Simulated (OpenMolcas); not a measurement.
# One shape, several levels: NO2 (nitrogen dioxide)

Wanted: a comparison of 6 runs (UB3LYP/6-31G*, UBHLYP/cc-pVTZ, UM06-L/cc-pVTZ, UPBE0/cc-pVTZ, USVWN5/cc-pVTZ, UTPSS/cc-pVTZ) of NO2 (nitrogen dioxide). 

The calculation is run with OpenMolcas 26.06.

**What is known from experiment.**

Nitrogen dioxide is a bent molecule. In the gas phase, a compiled structure gives an N–O bond length of 1.188 ± 0.005 Å and an O–N–O angle of 134.10 ± 0.25° [4].

Its compiled enthalpy of formation from the elements, for the ideal gas at 0 K, is 8.59 ± 0.2 kcal/mol [1]. At 298 K, reference works give 34.23 ± 0.5 kJ/mol [2] and 7.93 kcal/mol [3]. The second of these is about 33 kJ/mol, so the two differ by roughly 1 kJ/mol, more than the uncertainty attached to the first. The molar heat capacity of the gas at constant volume is listed as 6.9 cal/(mol K) at room temperature [8].

The first adiabatic ionisation energy is 9.586 ± 0.002 eV [6] and the electron affinity 2.273 eV [7], both compiled values. The gas-phase proton affinity is tabulated as 591.0 kJ/mol [5]. For the oxygen 1s level, a compilation of gas-phase photoelectron data gives a binding energy of 541.3 eV [11].

The permanent electric dipole moment is listed as 0.316 × 10⁻¹⁸ esu cm, and the mean polarisability volume as 30.2 × 10⁻²⁵ cm³ [9].

In the near infrared, the ν₁+3ν₃ combination band of the main isotopologue, ¹⁶O¹⁴N¹⁶O, is centred at 5984.7 cm⁻¹, a value quoted from earlier work [10]. The same band of ¹⁸O¹⁴N¹⁸O was first observed at 5854 cm⁻¹, with a Fourier-transform spectrometer coupled to an optical cavity that lengthens the absorption path [10]. That measurement was made at room temperature on a gas mixture at a total pressure of 8.2 mbar, prepared by oxygen exchange between NO₂ and H₂¹⁸O [10]. Replacing both oxygen atoms thus lowers the band centre by about 131 cm⁻¹. Because of anharmonicity, both centres lie below the corresponding sums of harmonic wavenumbers.

Sources

[1] a printed reference work, on enthalpies of formation of small gas molecules
[2] a printed reference work, on thermodynamic properties of minerals and nitrogen compounds
[3] a printed reference work, on thermochemical properties of nickel, niobium and nitrogen compounds
[4] a printed reference work, on bond lengths and angles of inorganic molecules
[5] a printed reference work, on gas-phase proton affinities and ionisation energies
[6] a printed reference work, on ionisation energies of gas-phase atoms and small molecules
[7] a printed reference work, on electron affinities and ionization of atoms and molecules
[8] a printed reference work, on kinetic theory and specific heats of gases
[9] a printed reference work, on physical properties of adsorbate gases and vapors
[10] "Experimental observation of the ν1+3ν3 combination bands of 16O14N18O and 18O14N18O in the near infrared spectral region" (2024, doi:10.1016/j.heliyon.2024.e24853)
[11] a printed reference work, on core-level binding energies from photoelectron spectroscopy

This is context; the session makes no direct comparison.

### Step 1. The system as given

NO2: 3 atoms, total charge 0, spin state doublet. As SMILES, `[O]N=O`. Geometry: relaxed at PBE0-D4/def2-TZVP.

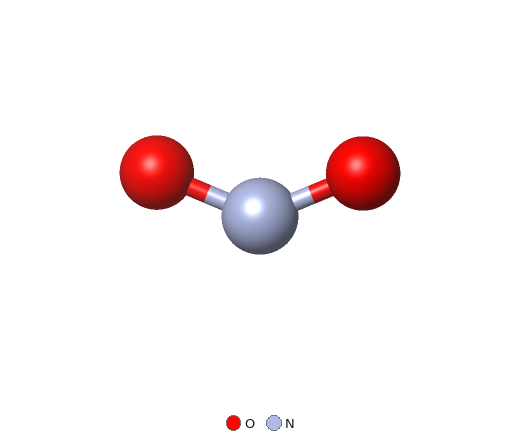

Viewed from a chosen angle; oxygen red, nitrogen light blue.

### Step 2. Energy and forces at UB3LYP/6-31G(d) (spherical functions) (run 1)

Contents of test.inp:

```
&GATEWAY
  BASLIB = $CurrDir
  COORD
  3
  bohr
  O      0.39638895    -2.04504271     0.00117163
  N     -0.50166559    -0.01721540    -0.27569214
  O      0.10523885     2.06225812     0.27452051
  BASIS = 6-31Gs
  GROUP = NoSym

&SEWARD
  GRIDINPUT
  Grid=UltraFine
  End of Grid

&SCF
  UHF
  SPIN = 2
  KSDFT = B3LYP
  THRESHOLDS = 1e-10 1e-07 1e-07 1e-05
  PRORBITALS = 1 1

&ALASKA
```

The basis set 6-31G* is read from a file made from the Basis Set Exchange's data (not shown).

Command:

```
$ export MOLCAS_MEM=1860
$ pymolcas test.inp > test.log
```

Log:

```text
--- Start Module: gateway ---
[...]
--- Stop Module: gateway /rc=_RC_ALL_IS_WELL_ ---
[...]
      Basis functions           42
[...]
--- Start Module: scf ---
[...]
       Convergence after  15 Iterations
[...]
::    Total KS-DFT energy                            -205.0669448764
[...]
      Total spin, S                                     0.5015065798
[...]
      Total electronic charge=   23.000000
      Total            charge=   -0.000000
[...]
      Dipole Moment (debye):
      Origin of the operator (angstrom)=    0.0115    0.0004    0.0063
                   X= -2.8149E-01               Y= -9.6799E-03               Z= -1.5470E-01           Total=  3.2135E-01
      Quadrupole Moment (debye*angstrom):
[...]
--- Stop Module: scf /rc=_RC_ALL_IS_WELL_ ---
[...]
--- Start Module: alaska ---
[...]
 *              Molecular gradients               *
 **************************************************
  Irreducible representation: a
 ------------------------------------------------------------------------------------------
                              X                       Y                       Z
 ------------------------------------------------------------------------------------------
  O1               -1.46049777286024E-02    3.19591698536605E-02   -4.60988320329037E-03
  N2                2.46174018626970E-02    8.38852961084435E-04    1.35282955336216E-02
  O3               -1.00124241340800E-02   -3.27980228147879E-02   -8.91841233033785E-03
 ------------------------------------------------------------------------------------------
--- Stop Module: alaska /rc=_RC_ALL_IS_WELL_ ---
[...]
```

It took 6.9 s on 1 thread of Intel Xeon 6975P-C (Granite Rapids), shared host; peak memory 0.37 GiB.

### Step 3. Energy and forces at UBHLYP/cc-pVTZ (run 2)

Contents of job.inp:

```
* NO2 Kohn-Sham DFT

&GATEWAY
  BASLIB=$CurrDir
  COORD
  3
  angstrom
  O        0.209760      -1.082190       0.000620
  N       -0.265470      -0.009110      -0.145890
  O        0.055690       1.091300       0.145270
  BASIS=cc-pVTZ
  GROUP=NoSym

&SEWARD
  GRIDINPUT
  Grid=UltraFine
  End of Grid

&SCF
  UHF
  SPIN=2
  KSDFT=HYB_GGA_XC_BHANDHLYP
  THRESHOLDS=1e-10 1e-07 1e-07 1e-05
  PRORBITALS=1 1

&ALASKA
```

The basis set cc-pVTZ is read from a file made from the Basis Set Exchange's data (not shown).

Command:

```
$ export MOLCAS_MEM=1860
$ pymolcas job.inp > job.log
```

Log:

```text
--- Start Module: gateway ---
[...]
--- Stop Module: gateway /rc=_RC_ALL_IS_WELL_ ---
[...]
      Basis functions           90
[...]
--- Start Module: scf ---
[...]
       Convergence after  16 Iterations
[...]
::    Total KS-DFT energy                            -205.0363765310
[...]
      Total spin, S                                     0.5039113503
[...]
      Total electronic charge=   23.000000
      Total            charge=   -0.000000
[...]
      Dipole Moment (debye):
      Origin of the operator (angstrom)=    0.0115    0.0004    0.0063
                   X= -3.9488E-01               Y= -1.3575E-02               Z= -2.1702E-01           Total=  4.5079E-01
      Quadrupole Moment (debye*angstrom):
[...]
--- Stop Module: scf /rc=_RC_ALL_IS_WELL_ ---
[...]
--- Start Module: alaska ---
[...]
 *              Molecular gradients               *
 **************************************************
  Irreducible representation: a
 ------------------------------------------------------------------------------------------
                              X                       Y                       Z
 ------------------------------------------------------------------------------------------
  O1                8.51113614271881E-03   -1.88430748724713E-02    2.66341944209847E-03
  N2               -1.43173822425720E-02   -4.95916785282047E-04   -7.86884913729313E-03
  O3                5.80624609982028E-03    1.93389916577935E-02    5.20542969520266E-03
 ------------------------------------------------------------------------------------------
--- Stop Module: alaska /rc=_RC_ALL_IS_WELL_ ---
[...]
```

It took 21 s on 1 thread of Intel Xeon 6975P-C (Granite Rapids), shared host; peak memory 0.49 GiB.

Runs 3 to 5 aren't shown in full; the table further down has their settings and results.

### Step 4. The energy at UTPSS/cc-pVTZ (run 6)

Contents of calc.input:

```
* NO2 Kohn-Sham DFT

&GATEWAY
 BasLib
 $CurrDir
 Coord
 3
 angstrom
 O        0.209760      -1.082190       0.000620
 N       -0.265470      -0.009110      -0.145890
 O        0.055690       1.091300       0.145270
 Basis
 cc-pVTZ
 Group
 NoSym

&SEWARD
 GridInput
 Grid=UltraFine
 End of Grid

&SCF
 UHF
 Spin
 2
 KSDFT
 2
 1.0 MGGA_X_TPSS
 1.0 MGGA_C_TPSS
 Thresholds
 1e-10 1e-07 1e-07 1e-05
 PrOrbitals
 1
```

The basis set cc-pVTZ is read from a file made from the Basis Set Exchange's data (not shown).

Command:

```
$ export MOLCAS_MEM=1860
$ pymolcas calc.input > calc.log
```

Log:

```text
--- Start Module: gateway ---
[...]
--- Stop Module: gateway /rc=_RC_ALL_IS_WELL_ ---
--- Start Module: seward ---
[...]
      Basis functions           90
--- Stop Module: seward /rc=_RC_ALL_IS_WELL_ ---
[...]
--- Start Module: scf ---
[...]
       Convergence after  16 Iterations
[...]
::    Total KS-DFT energy                            -205.1938008279
[...]
      Total spin, S                                     0.5011971408
[...]
      Total electronic charge=   23.000000
      Total            charge=   -0.000000
[...]
      Dipole Moment (debye):
      Origin of the operator (angstrom)=    0.0115    0.0004    0.0063
                   X= -2.2065E-01               Y= -7.5923E-03               Z= -1.2127E-01           Total=  2.5189E-01
      Quadrupole Moment (debye*angstrom):
[...]
--- Stop Module: scf /rc=_RC_ALL_IS_WELL_ ---
[...]
```

It took 26 s on 1 thread of Intel Xeon 6975P-C (Granite Rapids), shared host; peak memory 0.49 GiB.

### Step 5. Overview of the runs

```tsv
run	level	task	energy (Eh)	dipole moment (D)	HOMO energy (eV)	LUMO energy (eV)	wall time
1	UB3LYP/6-31G* (spherical functions)	gradient	-205.066945	0.32	-7.55	-3.58	6.9 s
2	UBHLYP/cc-pVTZ	gradient	-205.036377	0.45	-10.14	-2.32	21 s
3	UM06-L/cc-pVTZ	energy	-205.129980	0.28	-6.29	-4.37	26 s
4	UPBE0/cc-pVTZ	gradient	-204.942479	0.34	-8.12	-3.47	21 s
5	USVWN5/cc-pVTZ	gradient	-203.690023	0.25	-6.21	-5.03	14 s
6	UTPSS/cc-pVTZ	energy	-205.193801	0.25	-6.30	-4.47	26 s
```

### Step 6. What came out

| quantity | value |
| --- | --- |
| run 6: total energy | -205.19380 Eh |
| run 6: dipole moment | 0.25 D |
| run 6: HOMO energy (highest over α and β) | -6.30 eV |
| run 6: LUMO energy (lowest over α and β) | -4.47 eV |
| run 6: ⟨S²⟩ | 0.752 |

The dipole moment (its size) runs from 0.25 D (USVWN5/cc-pVTZ) to 0.45 D (UBHLYP/cc-pVTZ). Totals of different functionals can't be ranked against each other. All runs together took 1.9 min, the longest 26 s.
